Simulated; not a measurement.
# MgF2 (SMILES [F][Mg][F]): energies and forces away from the minimum, part 2 of 2

Gaussian basis.

**5. Structure 1, width 0.06 Å**

Contents of pbe-tzvpp/in.yaml:

```yaml
crystal:
  periodic: [false, false, false]
  atoms:
    - {symbol: F, position_ang: [-1.313632, 0.735745, -0.672384]}
    - {symbol: Mg, position_ang: [0.015327, -0.024842, -0.028115]}
    - {symbol: F, position_ang: [1.529314, -0.759273, 0.758013]}
basis:
  gaussian: {orbitals: def2-TZVPP}
hamiltonian: {xc: pbe, dispersion: d4}
output: {forces: true}
```

r2scan-tzvpp/in.yaml differs from pbe-tzvpp/in.yaml so:

```diff
-hamiltonian: {xc: pbe, dispersion: d4}
+hamiltonian: {xc: r2scan, dispersion: d4}
```

pbe0-tzvpp/in.yaml:

```diff
-hamiltonian: {xc: pbe, dispersion: d4}
+hamiltonian: {xc: pbe0, dispersion: d4}
```

wb97mv-tzvpp/in.yaml:

```diff
-hamiltonian: {xc: pbe, dispersion: d4}
+hamiltonian: {xc: {name: wB97M-V}}
```

ccsdt-tzvpp/in.yaml:

```diff
-hamiltonian: {xc: pbe, dispersion: d4}
+correlation: {method: ccsd_t}
```

pbe-tzvpp printed:

```text
Functional definition: PBE
  name "PBE"
  cite "Perdew, Burke & Ernzerhof, Phys. Rev. Lett. 77, 3865 (1996) doi:10.1103/PhysRevLett.77.3865"
  parent pbe
  parameter kappa = 0.804
  parameter beta = 0.06672455060314922
  exchange = pbe_x(kappa = kappa, mu = beta*pi^2/3)
  correlation = pbe_c(beta = beta)
600 factors; their error is unknown
mean field evaluation 1: about -10868.4667 eV, gradient 6.8e1 eV
mean field evaluation 2: about -10781.6366 eV, gradient 2.3e2 eV
mean field evaluation 4: about -10874.6220 eV, gradient 2.5e1 eV
mean field evaluation 8: about -10875.4850 eV, gradient 1.2e-1 eV
mean field evaluation 16: about -10875.4850 eV, gradient 8.8e-6 eV
mean field -10875.48502528 eV, -399.6667030103 hartree, gradient 8.8e-6 eV, S^2 0.000000; 0 other end points of the search recorded, 0 dependent functions left out
the calculation of the forces begins
reference -10875.48506883 eV, -399.6667046111 hartree; 15, 15 occupied and 79, 79 virtual orbitals, 600 factors
Total energy: -10875.51044327 eV, -399.6676371046 hartree
Atom 0 at    -1.313632     0.735745    -0.672384 Å, force    -2.121641     1.170860    -1.045695 eV/Å
Atom 1 at     0.015327    -0.024842    -0.028115 Å, force     3.296834    -1.702853     1.670952 eV/Å
Atom 2 at     1.529314    -0.759273     0.758013 Å, force    -1.175193     0.531993    -0.625257 eV/Å
Dipole moment:    -0.130203    -0.015336    -0.098612 e Å
```

Log of r2scan-tzvpp:

```text
Functional definition: r2SCAN
  name "r2SCAN"
  cite "Furness, Kaplan, Ning, Perdew & Sun, J. Phys. Chem. Lett. 11, 8208 (2020) doi:10.1021/acs.jpclett.0c02405"
  cite "Furness, Kaplan, Ning, Perdew & Sun, J. Phys. Chem. Lett. 11, 9248 (2020) doi:10.1021/acs.jpclett.0c03077"
  parent r2scan
  parameter k0 = 0.174
  parameter k1 = 0.065
  parameter a1 = 4.9479
  exchange = r2scan_x(k0 = k0, k1 = k1, a1 = a1)
  correlation = r2scan_c
600 factors; their error is unknown
mean field evaluation 1: about -10874.5825 eV, gradient 6.6e1 eV
mean field evaluation 2: about -10829.9619 eV, gradient 1.8e2 eV
mean field evaluation 4: about -10880.8046 eV, gradient 1.5e1 eV
mean field evaluation 8: about -10881.0774 eV, gradient 1.1e-1 eV
mean field evaluation 16: about -10881.0774 eV, gradient 1.5e-5 eV
mean field -10881.07743114 eV, -399.8722201352 hartree, gradient 1.5e-5 eV, S^2 0.000000; 0 other end points of the search recorded, 0 dependent functions left out
the calculation of the forces begins
reference -10881.07744615 eV, -399.8722206866 hartree; 15, 15 occupied and 79, 79 virtual orbitals, 600 factors
Total energy: -10881.08327704 eV, -399.8724349680 hartree
Atom 0 at    -1.313632     0.735745    -0.672384 Å, force    -1.850722     1.016907    -0.913922 eV/Å
Atom 1 at     0.015327    -0.024842    -0.028115 Å, force     3.273118    -1.669781     1.667156 eV/Å
Atom 2 at     1.529314    -0.759273     0.758013 Å, force    -1.422395     0.652875    -0.753234 eV/Å
Dipole moment:    -0.138392    -0.015367    -0.104446 e Å
```

pbe0-tzvpp printed:

```text
Functional definition: PBE0
  name "PBE0"
  cite "Adamo & Barone, J. Chem. Phys. 110, 6158 (1999) doi:10.1063/1.478522"
  cite "Perdew, Burke & Ernzerhof, Phys. Rev. Lett. 77, 3865 (1996) doi:10.1103/PhysRevLett.77.3865"
  parent pbe
  parameter a = 0.25
  parameter kappa = 0.804
  parameter beta = 0.06672455060314922
  exchange = (1 - a)*pbe_x(kappa = kappa, mu = beta*pi^2/3) + a*exact_x
  correlation = pbe_c(beta = beta)
600 factors; their error is unknown
mean field evaluation 1: about -10870.1138 eV, gradient 6.2e1 eV
mean field evaluation 2: about -10850.3533 eV, gradient 1.3e2 eV
mean field evaluation 4: about -10875.7611 eV, gradient 6.8e0 eV
mean field evaluation 8: about -10875.8649 eV, gradient 2.1e-2 eV
mean field -10875.86489012 eV, -399.6806627858 hartree, gradient 8.9e-6 eV, S^2 0.000000; 0 other end points of the search recorded, 0 dependent functions left out
the calculation of the forces begins
reference -10875.86492410 eV, -399.6806640345 hartree; 15, 15 occupied and 79, 79 virtual orbitals, 600 factors
Total energy: -10875.88619426 eV, -399.6814456985 hartree
Atom 0 at    -1.313632     0.735745    -0.672384 Å, force    -1.786630     0.977443    -0.883949 eV/Å
Atom 1 at     0.015327    -0.024842    -0.028115 Å, force     3.248230    -1.646893     1.658505 eV/Å
Atom 2 at     1.529314    -0.759273     0.758013 Å, force    -1.461600     0.669450    -0.774555 eV/Å
Dipole moment:    -0.140711    -0.014526    -0.105762 e Å
```

Output in wb97mv-tzvpp:

```text
Functional definition: wB97M-V
  name "wB97M-V"
  cite "Mardirossian & Head-Gordon, J. Chem. Phys. 144, 214110 (2016) doi:10.1063/1.4952647"
  cite "Becke, J. Chem. Phys. 107, 8554 (1997) doi:10.1063/1.475007"
  cite "Vydrov & Van Voorhis, J. Chem. Phys. 133, 244103 (2010) doi:10.1063/1.3521275"
  # Of w^i u^j: cxij and so on, Table III.
  parameter omega = 0.3/bohr
  parameter cx = 0.15
  parameter cx01 = 1.007
  parameter cx10 = 0.259
  parameter css00 = 0.443
  parameter css04 = -1.437
  parameter css10 = -4.535
  parameter css20 = -3.390
  parameter css43 = 4.278
  parameter cos00 = 1.000
  parameter cos10 = 1.358
  parameter cos20 = 2.924
  parameter cos21 = -8.812
  parameter cos60 = -1.390
  parameter cos61 = 9.142
  parameter b = 6.0
  parameter c = 0.01
  gx(w, u) = 1 - cx + cx01*u + cx10*w
  gss(w, u) = css00 + css04*u^4 + css10*w + css20*w^2 + css43*w^4*u^3
  gos(w, u) = cos00 + cos10*w + (cos20 + cos21*u)*w^2 + (cos60 + cos61*u)*w^6
  exchange = spin_sum(e_x_unif_sr(omega)*gx(b97_w, b97_u_x)) + cx*exact_x_sr(omega) + exact_x_lr(omega)
  correlation = spin_sum(e_c_pw_mod_same_spin*gss(b97_w, b97_u_same))
      + integral(e_c_pw_mod_opposite_spin*gos(b97_w_opposite, b97_u_opposite)) + vv10(b, c)
600 factors; their error is unknown
129 factors; integrals over basis functions are off by at most 2.9e-5 eV
mean field evaluation 1: about -10877.4025 eV, gradient 5.7e1 eV
mean field evaluation 2: about -10874.1214 eV, gradient 8.0e1 eV
mean field evaluation 4: about -10882.4356 eV, gradient 1.9e0 eV
mean field evaluation 8: about -10882.4650 eV, gradient 2.0e-2 eV
mean field evaluation 16: about -10882.4650 eV, gradient 3.2e-5 eV
mean field -10882.46498645 eV, -399.9232118525 hartree, gradient 3.2e-5 eV, S^2 0.000000; 0 other end points of the search recorded, 0 dependent functions left out
the calculation of the forces begins
reference -10882.46503981 eV, -399.9232138132 hartree; 15, 15 occupied and 79, 79 virtual orbitals, 600 factors
Total energy: -10882.46503981 eV, -399.9232138132 hartree
Atom 0 at    -1.313632     0.735745    -0.672384 Å, force    -1.893163     1.038927    -0.935393 eV/Å
Atom 1 at     0.015327    -0.024842    -0.028115 Å, force     3.293287    -1.679005     1.677850 eV/Å
Atom 2 at     1.529314    -0.759273     0.758013 Å, force    -1.400123     0.640078    -0.742456 eV/Å
Dipole moment:    -0.140118    -0.014497    -0.105329 e Å
```

Log of ccsdt-tzvpp:

```text
Functional definition: HF
  name "HF"
  cite "Fock, Z. Phys. 61, 126 (1930) doi:10.1007/BF01340294"
  parent pbe
  exchange = exact_x
  correlation = 0
690 factors; integrals over basis functions are off by at most 9.8e-4 eV
mean field evaluation 1: about -10845.7255 eV, gradient 4.7e1 eV
mean field evaluation 2: about -10845.7262 eV, gradient 4.7e1 eV
mean field evaluation 4: about -10849.1452 eV, gradient 1.3e0 eV
mean field evaluation 8: about -10849.1529 eV, gradient 3.4e-4 eV
mean field evaluation 16: about -10849.1520 eV, gradient 5.1e-1 eV
mean field -10849.15289539 eV, -398.6990150856 hartree, gradient 3.7e-6 eV, S^2 0.000000; 0 other end points of the search recorded, 0 dependent functions left out
3 core orbitals not correlated: weight in the atoms' cores, before any rotation towards them, 1.000 or more for the frozen orbitals, at most 0.000 for the correlated occupied ones
reference -10849.15289539 eV, -398.6990150856 hartree; 12, 12 occupied and 79, 79 virtual orbitals, 690 factors
second order -19.31452326 eV of doubles, -0.00000000 eV of singles
cycle   1  -18.96676453 eV  change    3.5e-1 eV  update   9.1e-2
cycle   2  -19.26779191 eV  change   -3.0e-1 eV  update   3.0e-2
cycle   3  -19.35057255 eV  change   -8.3e-2 eV  update   1.4e-2
cycle   4  -19.34341100 eV  change    7.2e-3 eV  update   4.3e-3
cycle   5  -19.33828590 eV  change    5.1e-3 eV  update   1.5e-3
cycle   6  -19.33846207 eV  change   -1.8e-4 eV  update   5.6e-4
cycle   7  -19.33859570 eV  change   -1.3e-4 eV  update   1.7e-4
cycle   8  -19.33850800 eV  change    8.8e-5 eV  update   6.5e-5
cycle   9  -19.33850065 eV  change    7.3e-6 eV  update   2.2e-5
cycle  10  -19.33852897 eV  change   -2.8e-5 eV  update   8.8e-6
perturbative correction -0.43113309 eV, -0.0158438487 hartree
the calculation of the forces begins
Total energy: -10868.92255745 eV, -399.4255367658 hartree
Atom 0 at    -1.313632     0.735745    -0.672384 Å, force    -1.837024     1.005859    -0.908548 eV/Å
Atom 1 at     0.015327    -0.024842    -0.028115 Å, force     3.279550    -1.665682     1.673347 eV/Å
Atom 2 at     1.529314    -0.759273     0.758013 Å, force    -1.442525     0.659823    -0.764799 eV/Å
Dipole moment:    -0.142237    -0.015935    -0.107403 e Å
```

Wall times: 0.7 s (pbe-tzvpp), 1.4 s (r2scan-tzvpp), 0.9 s (pbe0-tzvpp), 2.9 s (wb97mv-tzvpp), 23 s (ccsdt-tzvpp) on 2 threads, shared host; peak memory 0.51 GiB.

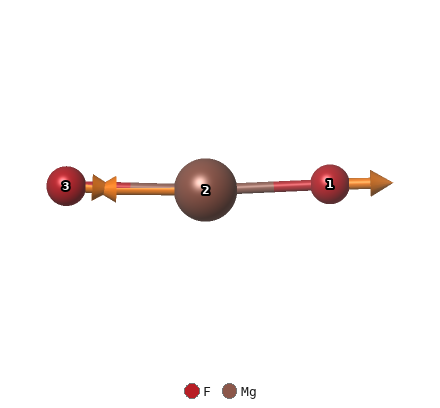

Forces at CCSD(T); the longest arrow is 4.04 eV/Å.

```
   method  RMS force component (eV/Å)  RMS error against CCSD(T) (eV/Å)  angle to CCSD(T) forces (°)  dipole (D)
   PBE-D4                       1.686                             0.162                          5.5        0.79
r2SCAN-D4                       1.653                             0.011                          0.4        0.84
  PBE0-D4                       1.637                             0.026                          0.7        0.85
  wB97M-V                       1.665                             0.030                          1.0        0.84
  CCSD(T)                       1.655                         reference                    reference        0.86
```

**6. Structure 2, width 0.02 Å**

Contents of ccsdt-tzvpp/in.yaml:

```yaml
crystal:
  periodic: [false, false, false]
  atoms:
    - {symbol: F, position_ang: [-1.440696, 0.727032, -0.694644]}
    - {symbol: Mg, position_ang: [-0.016746, -0.005094, 0.019702]}
    - {symbol: F, position_ang: [1.397915, -0.761060, 0.701735]}
basis:
  gaussian: {orbitals: def2-TZVPP}
correlation: {method: ccsd_t}
output: {forces: true}
```

Output:

```text
Functional definition: HF
  name "HF"
  cite "Fock, Z. Phys. 61, 126 (1930) doi:10.1007/BF01340294"
  parent pbe
  exchange = exact_x
  correlation = 0
690 factors; integrals over basis functions are off by at most 9.5e-4 eV
mean field evaluation 1: about -10845.9715 eV, gradient 4.7e1 eV
mean field evaluation 2: about -10845.9721 eV, gradient 4.7e1 eV
mean field evaluation 4: about -10849.3527 eV, gradient 1.2e0 eV
mean field evaluation 8: about -10849.3600 eV, gradient 1.6e-4 eV
mean field evaluation 16: about -10849.3593 eV, gradient 3.0e-1 eV
mean field -10849.36001190 eV, -398.7066264769 hartree, gradient 3.7e-6 eV, S^2 0.000000; 0 other end points of the search recorded, 0 dependent functions left out
3 core orbitals not correlated: weight in the atoms' cores, before any rotation towards them, 1.000 or more for the frozen orbitals, at most 0.000 for the correlated occupied ones
reference -10849.36001190 eV, -398.7066264769 hartree; 12, 12 occupied and 79, 79 virtual orbitals, 690 factors
second order -19.30567560 eV of doubles, -0.00000000 eV of singles
cycle   1  -18.96285577 eV  change    3.4e-1 eV  update   9.1e-2
cycle   2  -19.26243099 eV  change   -3.0e-1 eV  update   2.9e-2
cycle   3  -19.34446318 eV  change   -8.2e-2 eV  update   1.4e-2
cycle   4  -19.33631643 eV  change    8.1e-3 eV  update   4.0e-3
cycle   5  -19.33170880 eV  change    4.6e-3 eV  update   1.4e-3
cycle   6  -19.33195379 eV  change   -2.4e-4 eV  update   5.1e-4
cycle   7  -19.33204409 eV  change   -9.0e-5 eV  update   1.5e-4
cycle   8  -19.33196169 eV  change    8.2e-5 eV  update   5.7e-5
cycle   9  -19.33195785 eV  change    3.8e-6 eV  update   1.9e-5
cycle  10  -19.33197999 eV  change   -2.2e-5 eV  update   7.1e-6
perturbative correction -0.42966859 eV, -0.0157900293 hartree
the calculation of the forces begins
Total energy: -10869.12166047 eV, -399.4328536671 hartree
Atom 0 at    -1.440696     0.727032    -0.694644 Å, force     0.090088    -0.036263     0.054912 eV/Å
Atom 1 at    -0.016746    -0.005094     0.019702 Å, force    -0.176266     0.072192    -0.106241 eV/Å
Atom 2 at     1.397915    -0.761060     0.701735 Å, force     0.086177    -0.035929     0.051329 eV/Å
Dipole moment:     0.007143     0.017344     0.023893 e Å
```

It took 27 s on 2 threads, shared host; peak memory 0.51 GiB.

The other levels were run on the same coordinates; their logs were not kept, and their results stand in the tables.

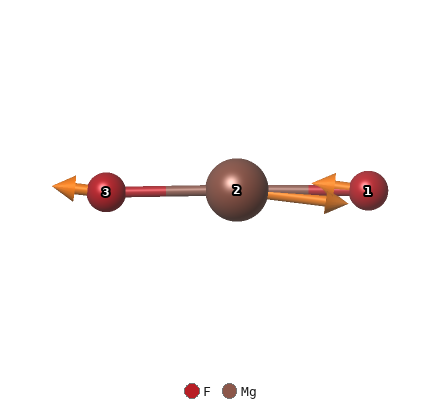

Forces at CCSD(T); the longest arrow is 0.22 eV/Å.

```
   method  RMS force component (eV/Å)  RMS error against CCSD(T) (eV/Å)  angle to CCSD(T) forces (°)  dipole (D)
   PBE-D4                       0.184                             0.162                         61.7        0.13
r2SCAN-D4                       0.089                             0.008                          4.9        0.14
  PBE0-D4                       0.091                             0.021                         13.2        0.14
  wB97M-V                       0.094                             0.029                         17.9        0.14
  CCSD(T)                       0.089                         reference                    reference        0.15
```

**7. Structure 3, width 0.09 Å**

Contents of ccsdt-tzvpp/in.yaml:

```yaml
crystal:
  periodic: [false, false, false]
  atoms:
    - {symbol: F, position_ang: [-1.416851, 0.713135, -0.660591]}
    - {symbol: Mg, position_ang: [0.023529, -0.121420, 0.059678]}
    - {symbol: F, position_ang: [1.334290, -0.884017, 0.736016]}
basis:
  gaussian: {orbitals: def2-TZVPP}
correlation: {method: ccsd_t}
output: {forces: true}
```

Output:

```text
Functional definition: HF
  name "HF"
  cite "Fock, Z. Phys. 61, 126 (1930) doi:10.1007/BF01340294"
  parent pbe
  exchange = exact_x
  correlation = 0
690 factors; integrals over basis functions are off by at most 9.4e-4 eV
mean field evaluation 1: about -10845.8396 eV, gradient 4.7e1 eV
mean field evaluation 2: about -10845.8404 eV, gradient 4.7e1 eV
mean field evaluation 4: about -10849.2283 eV, gradient 1.3e0 eV
mean field evaluation 8: about -10849.2360 eV, gradient 3.0e-4 eV
mean field evaluation 16: about -10849.2352 eV, gradient 4.4e-1 eV
mean field -10849.23599381 eV, -398.7020688964 hartree, gradient 2.9e-6 eV, S^2 0.000000; 0 other end points of the search recorded, 0 dependent functions left out
3 core orbitals not correlated: weight in the atoms' cores, before any rotation towards them, 1.000 or more for the frozen orbitals, at most 0.000 for the correlated occupied ones
reference -10849.23599381 eV, -398.7020688964 hartree; 12, 12 occupied and 79, 79 virtual orbitals, 690 factors
second order -19.29246186 eV of doubles, -0.00000000 eV of singles
cycle   1  -18.95730212 eV  change    3.4e-1 eV  update   9.0e-2
cycle   2  -19.25454941 eV  change   -3.0e-1 eV  update   2.9e-2
cycle   3  -19.33584459 eV  change   -8.1e-2 eV  update   1.4e-2
cycle   4  -19.32818418 eV  change    7.7e-3 eV  update   4.0e-3
cycle   5  -19.32345654 eV  change    4.7e-3 eV  update   1.4e-3
cycle   6  -19.32366745 eV  change   -2.1e-4 eV  update   5.2e-4
cycle   7  -19.32377750 eV  change   -1.1e-4 eV  update   1.5e-4
cycle   8  -19.32369472 eV  change    8.3e-5 eV  update   5.9e-5
cycle   9  -19.32368900 eV  change    5.7e-6 eV  update   2.0e-5
cycle  10  -19.32371331 eV  change   -2.4e-5 eV  update   7.7e-6
perturbative correction -0.42773502 eV, -0.0157189719 hartree
the calculation of the forces begins
Total energy: -10868.98744214 eV, -399.4279212342 hartree
Atom 0 at    -1.416851     0.713135    -0.660591 Å, force     0.921844    -0.533006     0.453596 eV/Å
Atom 1 at     0.023529    -0.121420     0.059678 Å, force    -2.769313     1.606638    -1.398763 eV/Å
Atom 2 at     1.334290    -0.884017     0.736016 Å, force     1.847469    -1.073632     0.945167 eV/Å
Dipole moment:     0.099585    -0.055393     0.034471 e Å
```

It took 26 s on 2 threads, shared host; peak memory 0.51 GiB.

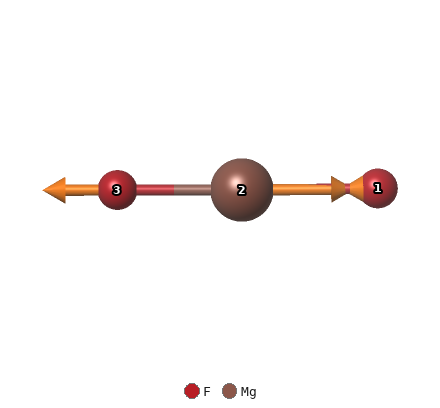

Forces at CCSD(T); the longest arrow is 3.49 eV/Å.

| method | RMS force component (eV/Å) | RMS error against CCSD(T) (eV/Å) | angle to CCSD(T) forces (°) | dipole (D) |
| --- | --- | --- | --- | --- |
| PBE-D4 | 1.501 | 0.161 | 6.0 | 0.52 |
| r2SCAN-D4 | 1.454 | 0.007 | 0.3 | 0.56 |
| PBE0-D4 | 1.436 | 0.027 | 0.8 | 0.57 |
| wB97M-V | 1.465 | 0.029 | 1.0 | 0.56 |
| CCSD(T) | 1.453 | reference | reference | 0.57 |

**8. Structure 4, width 0.06 Å**

Contents of ccsdt-tzvpp/in.yaml:

```yaml
crystal:
  periodic: [false, false, false]
  atoms:
    - {symbol: F, position_ang: [-1.508059, 0.758760, -0.693346]}
    - {symbol: Mg, position_ang: [-0.009011, -0.039655, 0.034133]}
    - {symbol: F, position_ang: [1.412117, -0.826625, 0.751967]}
basis:
  gaussian: {orbitals: def2-TZVPP}
correlation: {method: ccsd_t}
output: {forces: true}
```

Output:

```text
Functional definition: HF
  name "HF"
  cite "Fock, Z. Phys. 61, 126 (1930) doi:10.1007/BF01340294"
  parent pbe
  exchange = exact_x
  correlation = 0
690 factors; integrals over basis functions are off by at most 9.7e-4 eV
mean field evaluation 1: about -10845.7402 eV, gradient 4.7e1 eV
mean field evaluation 2: about -10845.7405 eV, gradient 4.7e1 eV
mean field evaluation 4: about -10849.1981 eV, gradient 1.3e0 eV
mean field evaluation 8: about -10849.2051 eV, gradient 1.9e-4 eV
mean field evaluation 16: about -10849.2046 eV, gradient 3.2e-1 eV
mean field -10849.20514833 eV, -398.7009353456 hartree, gradient 4.0e-6 eV, S^2 0.000000; 0 other end points of the search recorded, 0 dependent functions left out
3 core orbitals not correlated: weight in the atoms' cores, before any rotation towards them, 1.000 or more for the frozen orbitals, at most 0.000 for the correlated occupied ones
reference -10849.20514833 eV, -398.7009353456 hartree; 12, 12 occupied and 79, 79 virtual orbitals, 690 factors
second order -19.37197319 eV of doubles, -0.00000000 eV of singles
cycle   1  -18.99127488 eV  change    3.8e-1 eV  update   9.5e-2
cycle   2  -19.30247951 eV  change   -3.1e-1 eV  update   3.2e-2
cycle   3  -19.38887671 eV  change   -8.6e-2 eV  update   1.5e-2
cycle   4  -19.38128875 eV  change    7.6e-3 eV  update   4.6e-3
cycle   5  -19.37588589 eV  change    5.4e-3 eV  update   1.6e-3
cycle   6  -19.37608767 eV  change   -2.0e-4 eV  update   5.9e-4
cycle   7  -19.37621038 eV  change   -1.2e-4 eV  update   1.7e-4
cycle   8  -19.37611622 eV  change    9.4e-5 eV  update   6.7e-5
cycle   9  -19.37611020 eV  change    6.0e-6 eV  update   2.3e-5
cycle  10  -19.37613896 eV  change   -2.9e-5 eV  update   8.8e-6
perturbative correction -0.43982622 eV, -0.0161633155 hartree
the calculation of the forces begins
Total energy: -10869.02111351 eV, -399.4291586343 hartree
Atom 0 at    -1.508059     0.758760    -0.693346 Å, force     1.389124    -0.730093     0.664972 eV/Å
Atom 1 at    -0.009011    -0.039655     0.034133 Å, force    -0.897401     0.447484    -0.406932 eV/Å
Atom 2 at     1.412117    -0.826625     0.751967 Å, force    -0.491722     0.282609    -0.258040 eV/Å
Dipole moment:     0.060000    -0.009967     0.008508 e Å
```

It took 25 s on 2 threads, shared host; peak memory 0.51 GiB.

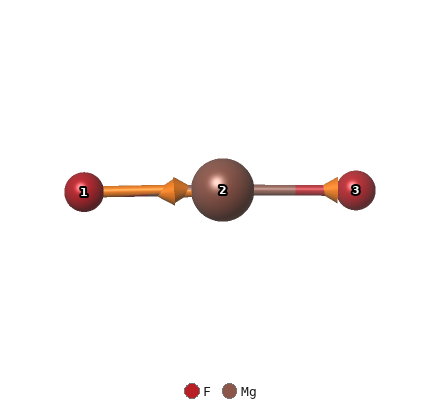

Forces at CCSD(T); the longest arrow is 1.70 eV/Å.

| method | RMS force component (eV/Å) | RMS error against CCSD(T) (eV/Å) | angle to CCSD(T) forces (°) | dipole (D) |
| --- | --- | --- | --- | --- |
| PBE-D4 | 0.590 | 0.163 | 10.4 | 0.27 |
| r2SCAN-D4 | 0.693 | 0.013 | 0.5 | 0.29 |
| PBE0-D4 | 0.712 | 0.014 | 0.9 | 0.29 |
| wB97M-V | 0.684 | 0.028 | 1.7 | 0.29 |
| CCSD(T) | 0.704 | reference | reference | 0.29 |

**9. All structures together**

Energy above the minimum (kJ/mol):

```
structure  width (Å)  PBE-D4  r2SCAN-D4  PBE0-D4  wB97M-V  Hartree-Fock   MP2  CCSD  CCSD(T)
        1       0.06    18.5       19.2     19.2     19.2          20.2  19.2  19.5     19.3
        2       0.02    -0.1        0.1      0.1      0.0           0.2   0.0   0.1      0.1
        3       0.09    13.7       13.0     12.8     13.2          12.2  13.3  12.9     13.0
        4       0.06     5.4        9.5     10.2      9.0          15.2   8.6  10.8      9.8
```

Miss and cost, level by level (times from a shared host):

| method | mean energy error from CCSD(T) (kJ/mol) | mean time a point |
| --- | --- | --- |
| PBE-D4 | 1.5 | 0.82 s |
| r2SCAN-D4 | 0.1 | 1.6 s |
| PBE0-D4 | 0.2 | 1 s |
| wB97M-V | 0.3 | 3 s |
| Hartree-Fock | 1.8 | part of the CCSD(T) run |
| MP2 | 0.4 | part of the CCSD(T) run |
| CCSD | 0.3 | part of the CCSD(T) run |
| CCSD(T) | 0 | 25 s |

The best functional, r2SCAN-D4, misses by 0.1 kJ/mol and takes 1.6 s a point, against 25 s for CCSD(T).

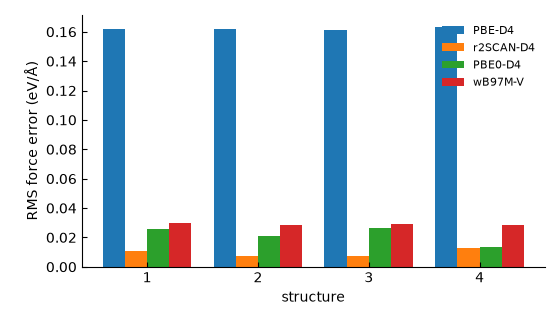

Force errors against CCSD(T).

**10. Results**

The summary covers parts 1 to 2.

| quantity | value |
| --- | --- |
| energy above the minimum, CCSD(T) | 19.3, 0.1, 13.0, 9.8 kJ/mol |
| mean energy error | PBE-D4 1.5, r2SCAN-D4 0.1, PBE0-D4 0.2, wB97M-V 0.3, Hartree-Fock 1.8, MP2 0.4, CCSD 0.3 kJ/mol |
| mean RMS force error | PBE-D4 0.162, r2SCAN-D4 0.010, PBE0-D4 0.022, wB97M-V 0.029 eV/Å |
| largest T1 diagnostic | 0.013 |

In words: r2SCAN-D4 gives the best energies and Hartree-Fock the worst. For forces r2SCAN-D4 is best, off by 1 % of the typical force, and PBE-D4 worst (17 %); with few structures and a triple-zeta reference, gaps of a few points rank nothing.
